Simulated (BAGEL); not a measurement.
**BF3 (boron trifluoride), step by step**

Aim: a single-point energy (HF/def2-TZVP), then a single-point energy (NEVPT2(2,2)/def2-TZVP) of BF3 (boron trifluoride). 

The results are computed with BAGEL 1.2.2.

1 further run of the same task is left out (set aside as unsound or not needed).

**What is known from experiment.**

Boron trifluoride is a planar molecule of $D_{3h}$ symmetry. A compiled B–F distance, obtained from electron diffraction and infrared data, is $1.313$ Å [8].

Compiled vibrational fundamentals for the isotopologue $^{10}$BF$_3$ are $888\ \mathrm{cm^{-1}}$ for $\nu_1$ ($A_1'$), $718\ \mathrm{cm^{-1}}$ for $\nu_2$ ($A_2''$), $1505\ \mathrm{cm^{-1}}$ for $\nu_3$ ($E'$) and $482\ \mathrm{cm^{-1}}$ for $\nu_4$ ($E'$) [6]. In absolute terms the boron mass matters most for $\nu_3$, which lies some $50\ \mathrm{cm^{-1}}$ lower in the more abundant $^{11}$BF$_3$, whereas $\nu_1$ leaves the boron atom at rest and is almost unaffected. Compared with a static calculation, vibrational averaging lengthens the bond by a few thousandths of an ångström, and anharmonicity places the fundamentals about 1–2 % below the harmonic wavenumbers.

The compiled enthalpy of formation of the gas from the elements is $-271.082\ \mathrm{kcal\,mol^{-1}}$ at 0 K [1] and $-1135.95 \pm 0.8\ \mathrm{kJ\,mol^{-1}}$ at 298.15 K [2]. The standard molar entropy of the gas at 298.15 K is given as $254.12\ \mathrm{J\,mol^{-1}\,K^{-1}}$ [5].

Compiled ionisation energies from ultraviolet photoelectron spectroscopy cover four bands. The first, assigned to $1a_2'$, has an adiabatic energy of $15.57 \pm 0.02$ eV and a vertical energy of $15.95 \pm 0.02$ eV [4]. In the same order, the values are $16.30 \pm 0.01$ and $16.67 \pm 0.01$ eV for $1e''$, $16.92 \pm 0.01$ and $17.14 \pm 0.01$ eV for $3e'$, and $18.98 \pm 0.01$ and $19.13 \pm 0.02$ eV for $1a_2''$ [4]. The assignment of the first three bands is disputed: another study gives them to $3e'$, $1a_2'$ and $1e''$, in that order [4]. The gap between adiabatic and vertical energies narrows from $0.38$ eV in the first band to $0.15$ eV in the last.

Vacuum-ultraviolet absorption was measured with synchrotron radiation on gas enriched in $^{10}$B, at pressures up to 101 kPa; the uncertainty of $\pm 0.25$ nm on each peak reflects the spectrometer resolution [3]. The absorption in this range is very weak. Peaks occur at $137.88$, $139.41$ and $140.76$ nm in one band, and at $154.56$, $157.37$ and $159.95$ nm in a second [3]. A third band has peaks at $193.97$, $195.59$, $197.04$, $198.62$, $200.16$, $201.70$ and $203.37$ nm, tentatively read as a vibrational series of a transition that changes the molecular symmetry [3]. Neighbouring peaks in this band are about $0.05$ eV apart; if the reading is right, they mark vibronic levels, and no single one gives the vertical excitation energy. At shorter wavelengths, earlier work quoted in the same paper found its longest-wavelength distinctive feature at 95 nm, with a peak cross section of 45 Mb [3].

The compiled average dipole polarizability of the ground state is $3.31 \times 10^{-24}\ \mathrm{cm^3}$ [7]. This is well above the usual electronic polarizability, about $2.4 \times 10^{-24}\ \mathrm{cm^3}$, and is unsuited to comparison with a purely electronic result.

Compiled nuclear magnetic resonance data give a $^{19}$F shift of $-131$ ppm relative to CFCl$_3$, a $^{11}$B shift of $10$ ppm relative to Et$_2$O·BF$_3$, and a one-bond $^{11}$B–$^{19}$F coupling of $15$ Hz [9].

Sources

[1] a printed reference work, on thermochemical data of barium, beryllium, bismuth, boron compounds
[2] a printed reference work, on standard thermochemical values of elements and compounds
[3] "High-resolution, vacuum-ultraviolet absorption spectrum of boron trifluoride" (2014, arXiv:1410.4737)
[4] a printed reference work, on ultraviolet photoelectron ionization energies of small molecules
[5] a printed reference work, on thermodynamic functions of common elements and compounds
[6] a printed reference work, on vibrational frequencies of planar XY3 molecules and ions
[7] a printed reference work, on average electric dipole polarizabilities of molecules
[8] a printed reference work, on gas-phase structures of small inorganic molecules
[9] a printed reference work, on NMR chemical shifts and coupling constants of heteronuclei

This is context; the session makes no direct comparison.

### 1 The molecule

The species is BF3 (4 atoms), meant as a singlet with charge 0. SMILES: `FB(F)F`. The B2–F3 distance was set to 1.770 Å, away from the relaxed value.

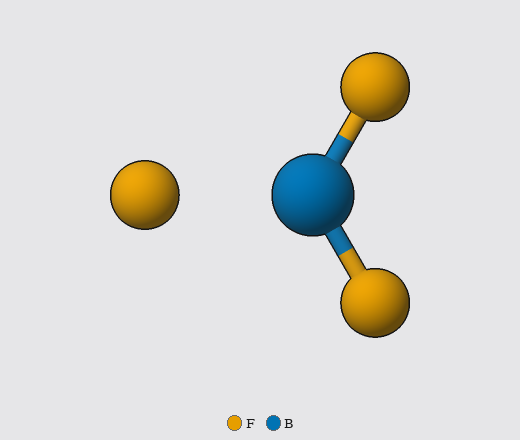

Viewed from a chosen angle; fluorine amber, boron blue.

### 2 The energy at HF/def2-TZVP (density fitting with svp-jkfit) (run 1)

Contents of job.json:

```json
{ "bagel" : [

{
  "title" : "molecule",
  "basis" : "def2-tzvp.json",
  "df_basis" : "svp-jkfit",
  "angstrom" : false,
  "geometry" : [
    { "atom" : "F", "xyz" : [     1.20318106,     1.20755956,     2.47679789 ] },
    { "atom" : "B", "xyz" : [     0.17545351,     0.80931868,     0.25774919 ] },
    { "atom" : "F", "xyz" : [    -0.50109868,    -2.31209881,    -0.73627509 ] },
    { "atom" : "F", "xyz" : [    -0.35130765,     2.72317660,    -1.22506220 ] }
  ]
},

{
  "title" : "hf"
},

{
  "title" : "print",
  "file" : "orbitals.molden",
  "orbitals" : true
}

]}
```

The basis set def2-TZVP is read from a file made from the Basis Set Exchange's data (not shown).

Launch:

```bash
BAGEL_NUM_THREADS=1 BAGEL job.json > job.out
```

Output:

```text
* using 1 threads per process

  ===============================================================
  ===============================================================

  *** Geometry ***

  { "atom" : "F", "xyz" : [      1.203181,      1.207560,      2.476798 ] },
  { "atom" : "B", "xyz" : [      0.175454,      0.809319,      0.257749 ] },
  { "atom" : "F", "xyz" : [     -0.501099,     -2.312099,     -0.736275 ] },
  { "atom" : "F", "xyz" : [     -0.351308,      2.723177,     -1.225062 ] },

  Number of auxiliary basis functions:      306

  Since a DF basis is specified, we compute 2- and 3-index integrals:
    o Being stored without compression. Storage requirement is 0.038 GB

  Number of basis functions:      124
  Number of electrons      :       32

    * METHOD: MOLECULE                             0.14

  *** RHF ***

  === Nuclear Repulsion ===
   100.6593070681

      * DIIS with orbital gradients will be used.

  === RHF iteration (def2-tzvp.json) ===
      0       -322.88830594          0.02714415           0.04
      1       -323.06169708          0.02047514           0.04
      2       -323.24417119          0.00153574           0.04
      3       -323.24540993          0.00076626           0.04
      4       -323.24577682          0.00012646           0.04
      5       -323.24580230          0.00004450           0.04
      6       -323.24580630          0.00000993           0.04
      7       -323.24580646          0.00000169           0.04
      8       -323.24580647          0.00000067           0.04
      9       -323.24580647          0.00000027           0.04
     10       -323.24580647          0.00000007           0.04
     11       -323.24580647          0.00000002           0.04
     12       -323.24580647          0.00000001           0.04
    * SCF iteration converged.

    * Permanent dipole moment:
           (   -0.170655,    -0.787059,    -0.250670) a.u.

    * METHOD: HF                                   0.64

    * METHOD: PRINT                                0.04

  ===============================================================
```

Wall time 0.95 s (1 thread of Arm Neoverse V1, shared host); peak memory 0.15 GiB.

### 3 A single-point energy at NEVPT2(2,2)/def2-TZVP (density fitting with svp-jkfit) (run 2)

Contents of calc.json:

```json
{ "bagel": [

{
  "title": "molecule",
  "basis": "def2-tzvp.json",
  "df_basis": "svp-jkfit",
  "angstrom": false,
  "geometry": [
    { "atom": "F", "xyz": [  1.20318106,  1.20755956,  2.47679789 ] },
    { "atom": "B", "xyz": [  0.17545351,  0.80931868,  0.25774919 ] },
    { "atom": "F", "xyz": [ -0.50109868, -2.31209881, -0.73627509 ] },
    { "atom": "F", "xyz": [ -0.35130765,  2.72317660, -1.22506220 ] }
  ]
},
{ "title": "hf" },
{ "title": "nevpt2", "nstate": 1, "nact": 2, "nclosed": 15, "active": [14, 20], "maxiter": 200, "natocc": true, "ncore": 4 },
{ "title": "print", "file": "orbitals.molden", "orbitals": true }

]}
```

The basis set def2-TZVP is read from a file made from the Basis Set Exchange's data (not shown).

Launch:

```bash
BAGEL_NUM_THREADS=1 BAGEL calc.json > calc.out
```

Output:

```text
* using 1 threads per process

  ===============================================================
  ===============================================================

  *** Geometry ***

  { "atom" : "F", "xyz" : [      1.203181,      1.207560,      2.476798 ] },
  { "atom" : "B", "xyz" : [      0.175454,      0.809319,      0.257749 ] },
  { "atom" : "F", "xyz" : [     -0.501099,     -2.312099,     -0.736275 ] },
  { "atom" : "F", "xyz" : [     -0.351308,      2.723177,     -1.225062 ] },

  Number of auxiliary basis functions:      306

  Since a DF basis is specified, we compute 2- and 3-index integrals:
    o Being stored without compression. Storage requirement is 0.038 GB

  Number of basis functions:      124
  Number of electrons      :       32

    * METHOD: MOLECULE                             0.14

  *** RHF ***

  === Nuclear Repulsion ===
   100.6593070681

      * DIIS with orbital gradients will be used.

  === RHF iteration (def2-tzvp.json) ===
      0       -322.88830594          0.02714415           0.04
      1       -323.06169708          0.02047514           0.04
      2       -323.24417119          0.00153574           0.04
      3       -323.24540993          0.00076626           0.04
      4       -323.24577682          0.00012646           0.04
      5       -323.24580230          0.00004450           0.04
      6       -323.24580630          0.00000993           0.04
      7       -323.24580646          0.00000169           0.04
      8       -323.24580647          0.00000067           0.04
      9       -323.24580647          0.00000027           0.04
     10       -323.24580647          0.00000007           0.04
     11       -323.24580647          0.00000002           0.04
     12       -323.24580647          0.00000001           0.04
    * SCF iteration converged.

    * Permanent dipole moment:
           (   -0.170655,    -0.787059,    -0.250670) a.u.

    * METHOD: HF                                   0.62

    * freezing 4 orbitals
  ---------------------------
      CASSCF calculation
  ---------------------------

    ==== Active orbitals : =====
         Orbital 14
         Orbital 20
    ============================

    * nstate   :      1
    * nclosed  :     15
    * nact     :      2
    * nvirt    :    107
  === CASSCF iteration (def2-tzvp.json) ===

    * Using the second-order algorithm

      0  0      -323.24597236     5.52e-05      0.01

      1  0      -323.24990274     9.11e-04      0.29

      2  0      -323.27169039     1.43e-03      0.29

      3  0      -323.27635078     1.34e-03      0.33

      4  0      -323.27718323     9.27e-04      0.34

      5  0      -323.27736796     5.11e-04      0.33

      6  0      -323.27741312     2.60e-04      0.34

      7  0      -323.27742420     1.29e-04      0.36

      8  0      -323.27742689     6.36e-05      0.36

      9  0      -323.27742753     3.12e-05      0.35

     10  0      -323.27742769     1.53e-05      0.36

     11  0      -323.27742773     7.49e-06      0.36

     12  0      -323.27742774     3.67e-06      0.36

     13  0      -323.27742774     1.80e-06      0.35

     14  0      -323.27742774     8.79e-07      0.34

     15  0      -323.27742774     4.30e-07      0.33

     16  0      -323.27742774     2.11e-07      0.32

     17  0      -323.27742774     1.03e-07      0.29

     18  0      -323.27742774     5.04e-08      0.30

     19  0      -323.27742774     2.47e-08      0.27

     20  0      -323.27742774     1.21e-08      0.25

     21  0      -323.27742774     5.90e-09      0.22

    * Second-order optimization converged. *

     guess   0:   closed 1.                   open ..

  === FCI iteration ===

      0  0      -323.24375848     1.08e-01      0.00
      1  0      -323.27660779     1.32e-02      0.00
      2  0 *    -323.27742774     1.35e-15      0.00

     * ci vector, state   0, <S^2> = 0.0000
       2.     0.9879058692
       .2    -0.1550548086

  === DF-NEVPT2 calculation ===

    * 3-index integral transformation done
    * assembly done

      NEVPT2 correlation energy:   -0.8164133161      0.45

          (+0)     -0.6760719046
          (+0)'    -0.0532370105
          (+1)     -0.0185457219
          (+1)'    -0.0000000000
          (+2)     -0.0007018621
          (-1)     -0.0605079784
          (-1)'     0.0000000000
          (-2)     -0.0073488385

      NEVPT2 total energy:       -324.0938410556

    * METHOD: NEVPT2                               7.37

    * METHOD: PRINT                                0.04

  ===============================================================
```

It took 8.4 s on 1 thread of Arm Neoverse V1, shared host; peak memory 0.15 GiB.

### 4 What came out

| quantity | value |
| --- | --- |
| run 1, HF/def2-TZVP: total energy | -323.24581 Eh |
| run 1, HF/def2-TZVP: dipole moment | 2.14 D |
| run 1, HF/def2-TZVP: HOMO energy | -16.56 eV |
| run 1, HF/def2-TZVP: LUMO energy | 2.06 eV |
| run 1, HF/def2-TZVP: HOMO–LUMO gap | 18.61 eV |
| run 2, NEVPT2(2,2)/def2-TZVP: total energy | -324.09384 Eh |
